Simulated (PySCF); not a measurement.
# BCl3 (boron trichloride) at 6 levels

We compute a comparison of 6 runs (B3LYP/6-31G*, CAM-B3LYP/6-311+G**, PBE0/6-311+G**, revPBE/6-311+G**, wB97M-V/6-311+G**, wB97X/6-311+G**) of BCl3 (boron trichloride). Input form: a Python script.

The calculation is run with PySCF 2.14.0.

1 further run of the same task is left out (set aside as unsound or not needed).

**Experimental background.**

Boron trichloride is a planar, trigonal molecule (D₃h) in which three equal B–Cl σ bonds are supplemented by π donation from chlorine into the otherwise empty boron p orbital.

The bond length from gas electron diffraction is 1.742 Å [6]. An older compiled value, 1.72 ± 0.01 Å [5], is short against the modern distance of about 1.74 Å, and the diffraction value is to be preferred. Being averaged over vibration, the latter exceeds the equilibrium distance by some thousandths of an ångström, which matters at the precision quoted.

The π system and the chlorine lone pairs appear in compiled ultraviolet photoelectron data for the gas. The first ionisation, from the in-plane lone-pair orbital 1a₂′, has an adiabatic energy of 11.64 ± 0.02 eV and a vertical energy of 11.73 ± 0.01 eV [4]. For the band assigned to 1e″, the out-of-plane lone pairs, the corresponding energies are 12.19 ± 0.04 and 12.39 ± 0.02 eV [4]; this assignment is disputed, and another study gives the band to the in-plane orbital 3e′. The π-bonding orbital 1a₂″ follows at 14.22 ± 0.02 eV adiabatic and 14.42 ± 0.01 eV vertical [4]. The vertical energies are the ones to set beside a calculation that keeps the cation at the neutral geometry; the adiabatic ones call for a relaxed cation.

The strength of the bonds is reflected in the enthalpy of formation of the gas from the elements, compiled as −96.5 kcal/mol at 298 K [1, 2]. The value of −403.76 kJ/mol in another reference work [3] is the same figure in other units, so the three entries are best counted as one.

Sources

[1] a printed reference work, on thermochemical data for barium, beryllium, bismuth, boron compounds
[2] a printed reference work, on standard thermodynamic properties of inorganic and organic compounds
[3] a printed reference work, on standard thermodynamic data of inorganic and organic substances
[4] a printed reference work, on ultraviolet photoelectron ionization energies of small molecules
[5] a printed reference work, on bond lengths and angles of inorganic molecules
[6] a printed reference work, on gas-phase structures of small inorganic molecules

This is context; the session makes no direct comparison.

## (1) Starting point

BCl3 has 4 atoms, charge 0, and is taken as a singlet. SMILES: `ClB(Cl)Cl`. Geometry: relaxed at PBE0-D4/def2-TZVP.

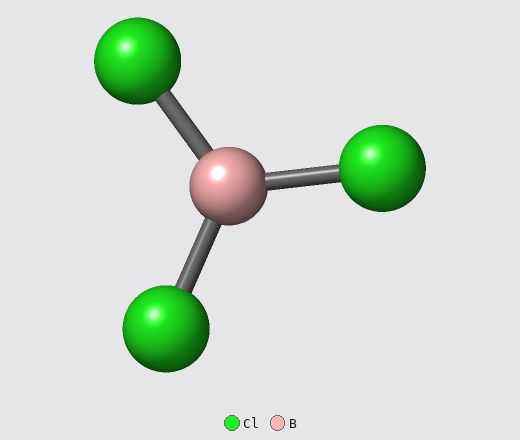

The structure, seen from a chosen angle (chlorine green, boron pink).

## (2) A single-point energy at B3LYP/6-31G(d) (spherical functions) (run 1)

The input, input.py:

```python
# ClB(Cl)Cl
from pyscf import gto, dft

mol = gto.M(
    atom='''
Cl      -0.257920       0.516440       1.638340
B        0.000000       0.000000      -0.000010
Cl       0.942010      -1.423060      -0.324000
Cl      -0.684100       0.906610      -1.314320
''',
    charge=0,
    verbose=3,
    basis='6-31g*',
    max_memory=1860,
)

mf = dft.RKS(mol)
mf.xc = 'b3lyp'
mf.grids.level = 5
mf.conv_tol = 1e-10
mf.kernel()
if not mf.converged:
    mf = mf.newton().run(mf.mo_coeff, mf.mo_occ)

e_tot = mf.e_tot
print('E(%s) = %.9f' % ('B3LYP', e_tot))
```

Started as:

```console
$ OMP_NUM_THREADS=1 python input.py
```

The program printed:

```text
converged SCF energy = -1405.5519667886
E(B3LYP) = -1405.551966789
```

It took 7.8 s on 1 thread of Arm Neoverse V2, shared host; peak memory 0.36 GiB.

## (3) A single-point energy at CAM-B3LYP/6-311+G(d,p) (run 2)

The input, run.py:

```python
from pyscf import gto, dft

mol = gto.Mole()
mol.atom = '''
Cl    -0.487398     0.975930     3.096014
B      0.000000     0.000000    -0.000019
Cl     1.780141    -2.689194    -0.612271
Cl    -1.292762     1.713245    -2.483705
'''
mol.max_memory = 1860
mol.verbose = 4
mol.spin = 0
mol.unit = 'bohr'
mol.basis = '6-311+g**'
mol.charge = 0
mol.build()

mf = dft.RKS(mol, xc='cam-b3lyp')
mf.conv_tol = 1e-10
mf.grids.level = 5
mf.kernel()
if not mf.converged:
    mf = mf.newton().run(mf.mo_coeff, mf.mo_occ)

e_tot = mf.e_tot
print('E = %.10f Eh' % e_tot)
```

Started as:

```console
$ OMP_NUM_THREADS=1 python run.py
```

The program printed:

```text
PySCF version 2.14.0

[INPUT] num. atoms = 4
[INPUT] num. electrons = 56
[INPUT] charge = 0
[INPUT] spin (= nelec alpha-beta = 2S) = 0
[INPUT] symmetry False subgroup None
[INPUT] Mole.unit = bohr
[INPUT] Symbol           X                Y                Z      unit          X                Y                Z       unit  Magmom
[INPUT]  1 Cl    -0.257919914248   0.516439915453   1.638340053489 AA   -0.487398000000   0.975930000000   3.096014000000 Bohr   0.0
[INPUT]  2 B      0.000000000000   0.000000000000  -0.000010054367 AA    0.000000000000   0.000000000000  -0.000019000000 Bohr   0.0
[INPUT]  3 Cl     0.942010049424  -1.423060180543  -0.323999860107 AA    1.780141000000  -2.689194000000  -0.612271000000 Bohr   0.0
[INPUT]  4 Cl    -0.684100189543   0.906610210723  -1.314320084648 AA   -1.292762000000   1.713245000000  -2.483705000000 Bohr   0.0

nuclear repulsion = 230.173143759712
number of shells = 52
number of NR pGTOs = 191
number of NR cGTOs = 112
basis = 6-311+g**
ecp = {}

******** <class 'pyscf.dft.rks.RKS'> ********
method = RKS
initial guess = minao
damping factor = 0
level_shift factor = 0
DIIS = <class 'pyscf.scf.diis.CDIIS'>
diis_start_cycle = 1
diis_space = 8
diis_damp = 0
SCF conv_tol = 1e-10
SCF conv_tol_grad = None
SCF max_cycles = 50
direct_scf = True
direct_scf_tol = 1e-13
XC library pyscf.dft.libxc version 7.0.0
    S. Lehtola, C. Steigemann, M. J.T. Oliveira, and M. A.L. Marques.,  SoftwareX 7, 1–5 (2018)
XC functionals = cam-b3lyp
    T. Yanai, D. P. Tew, and N. C. Handy.,  Chem. Phys. Lett. 393, 51 (2004)
radial grids:
    Treutler-Ahlrichs [JCP 102, 346 (1995); DOI:10.1063/1.469408] (M4) radial grids

becke partition: Becke, JCP 88, 2547 (1988); DOI:10.1063/1.454033
pruning grids: <function nwchem_prune>
grids dens level: 5
symmetrized grids: False
atomic radii adjust function: <function treutler_atomic_radii_adjust>
small_rho_cutoff = 0
Set gradient conv threshold to 1e-05
Initial guess from minao.
tot grids = 172304
init E= -1406.08970784747
  HOMO = -0.376939200529759  LUMO = -0.0382650031971505  gap/eV = 9.21579
cycle= 1 E= -1405.58127195723  delta_E= 0.508  |g|= 0.439  |ddm|= 2.06
  HOMO = -0.382893207053884  LUMO = -0.0864499841909756  gap/eV = 8.06663
cycle= 2 E= -1405.57047709082  delta_E= 0.0108  |g|= 0.51  |ddm|= 0.95
  HOMO = -0.384953496785277  LUMO = -0.0224860422750639  gap/eV = 9.86324
cycle= 3 E= -1405.6357588157  delta_E= -0.0653  |g|= 0.0195  |ddm|= 0.535
  HOMO = -0.388492757686752  LUMO = -0.0240697296966308  gap/eV = 9.91646
cycle= 4 E= -1405.63589942807  delta_E= -0.000141  |g|= 0.00579  |ddm|= 0.0489
  HOMO = -0.387226324146352  LUMO = -0.0228875418565064  gap/eV = 9.91416
cycle= 5 E= -1405.63591022204  delta_E= -1.08e-05  |g|= 0.00232  |ddm|= 0.0139
  HOMO = -0.387619627200862  LUMO = -0.023201390112452  gap/eV = 9.91633
cycle= 6 E= -1405.63591151903  delta_E= -1.3e-06  |g|= 0.000145  |ddm|= 0.00431
  HOMO = -0.387624288908697  LUMO = -0.0232014809570272  gap/eV = 9.91645
cycle= 7 E= -1405.63591153093  delta_E= -1.19e-08  |g|= 2.37e-05  |ddm|= 0.000745
  HOMO = -0.387627935312183  LUMO = -0.0232052992777793  gap/eV = 9.91645
cycle= 8 E= -1405.63591153129  delta_E= -3.61e-10  |g|= 4.47e-06  |ddm|= 0.000125
  HOMO = -0.387627419026701  LUMO = -0.0232040804033549  gap/eV = 9.91646
cycle= 9 E= -1405.63591153131  delta_E= -1.46e-11  |g|= 6.31e-07  |ddm|= 1.68e-05
  HOMO = -0.387627548910679  LUMO = -0.0232041589870343  gap/eV = 9.91647
Extra cycle  E= -1405.6359115313  delta_E= 5.46e-12  |g|= 3.29e-07  |ddm|= 1.85e-06
converged SCF energy = -1405.6359115313
E = -1405.6359115313 Eh
```

Wall time 23 s (1 thread of Arm Neoverse V2, shared host); peak memory 0.6 GiB.

Runs 3 to 4 aren't shown in full; the table further down has their settings and results.

## (4) The energy at wB97M-V/6-311+G(d,p) (run 5)

The input, calc.py:

```python
from pyscf import gto, dft

mol = gto.M(
    atom='''
Cl  -0.257920   0.516440   1.638340
B    0.000000   0.000000  -0.000010
Cl   0.942010  -1.423060  -0.324000
Cl  -0.684100   0.906610  -1.314320
''',
    basis='6-311+g**',
    verbose=3,
    charge=0,
    max_memory=1860,
)

mf = dft.RKS(mol, xc='wb97m-v')
mf.conv_tol = 1e-10
mf.grids.level = 5
mf.nlcgrids.level = 1
mf.kernel()
if not mf.converged:
    mf = mf.newton().run(mf.mo_coeff, mf.mo_occ)

e_final = mf.e_tot
print(f'total energy: {e_final:.8f} hartree')
```

Started as:

```console
$ OMP_NUM_THREADS=1 python calc.py
```

The program printed:

```text
converged SCF energy = -1405.54079111532
total energy: -1405.54079112 hartree
```

Run time: 58 s. Hardware: 1 thread of Arm Neoverse V2, shared host; peak memory 0.62 GiB.

## (5) A single-point energy at wB97X/6-311+G(d,p) (run 6)

The input, job.py:

```python
from pyscf import gto, dft

system = gto.M(
    atom=[
    ('Cl', (-0.257920, 0.516440, 1.638340)),
    ('B', (-0.000000, 0.000000, -0.000010)),
    ('Cl', (0.942010, -1.423060, -0.324000)),
    ('Cl', (-0.684100, 0.906610, -1.314320)),
],
    max_memory=1860,
    verbose=3,
    spin=0,
    basis='6-311+g**',
)

mf = dft.RKS(system, xc='wb97x')
mf.grids.level = 5
mf.conv_tol = 1e-10
mf.kernel()
if not mf.converged:
    mf = mf.newton().run(mf.mo_coeff, mf.mo_occ)

energy = mf.e_tot
print(f'total energy: {energy:.8f} hartree')
```

Started as:

```console
$ OMP_NUM_THREADS=1 python job.py
```

The program printed:

```text
converged SCF energy = -1405.59891069736
total energy: -1405.59891070 hartree
```

It took 22 s on 1 thread of Arm Neoverse V2, shared host; peak memory 0.6 GiB.

## (6) All runs side by side

| run | level | nlc grid | energy (Eh) | dipole moment (D) | HOMO energy (eV) | LUMO energy (eV) | wall time |
| --- | --- | --- | --- | --- | --- | --- | --- |
| 1 | B3LYP/6-31G* (spherical functions) | – | -1405.551967 | 0.00 | -8.75 | -1.78 | 7.8 s |
| 2 | CAM-B3LYP/6-311+G** | – | -1405.635912 | 0.00 | -10.55 | -0.63 | 23 s |
| 3 | PBE0/6-311+G** | – | -1405.124938 | 0.00 | -9.18 | -1.77 | 13 s |
| 4 | revPBE/6-311+G** | – | -1405.350797 | 0.00 | -7.69 | -2.57 | 14 s |
| 5 | wB97M-V/6-311+G** | 1 | -1405.540791 | 0.00 | -11.43 | 0.32 | 58 s |
| 6 | wB97X/6-311+G** | – | -1405.598911 | 0.00 | -11.62 | 0.44 | 22 s |

## (7) What came out

| quantity | value |
| --- | --- |
| run 6: total energy | -1405.59891 Eh |
| run 6: dipole moment | 0.00 D |
| run 6: HOMO energy | -11.62 eV |
| run 6: LUMO energy | 0.44 eV |
| run 6: HOMO–LUMO gap | 12.06 eV |

What this shows: The HOMO–LUMO gap runs from 5.12 eV (revPBE/6-311+G**) to 12.06 eV (wB97X/6-311+G**). Totals of different functionals can't be ranked against each other. All runs together took 2.3 min, the longest 58 s.
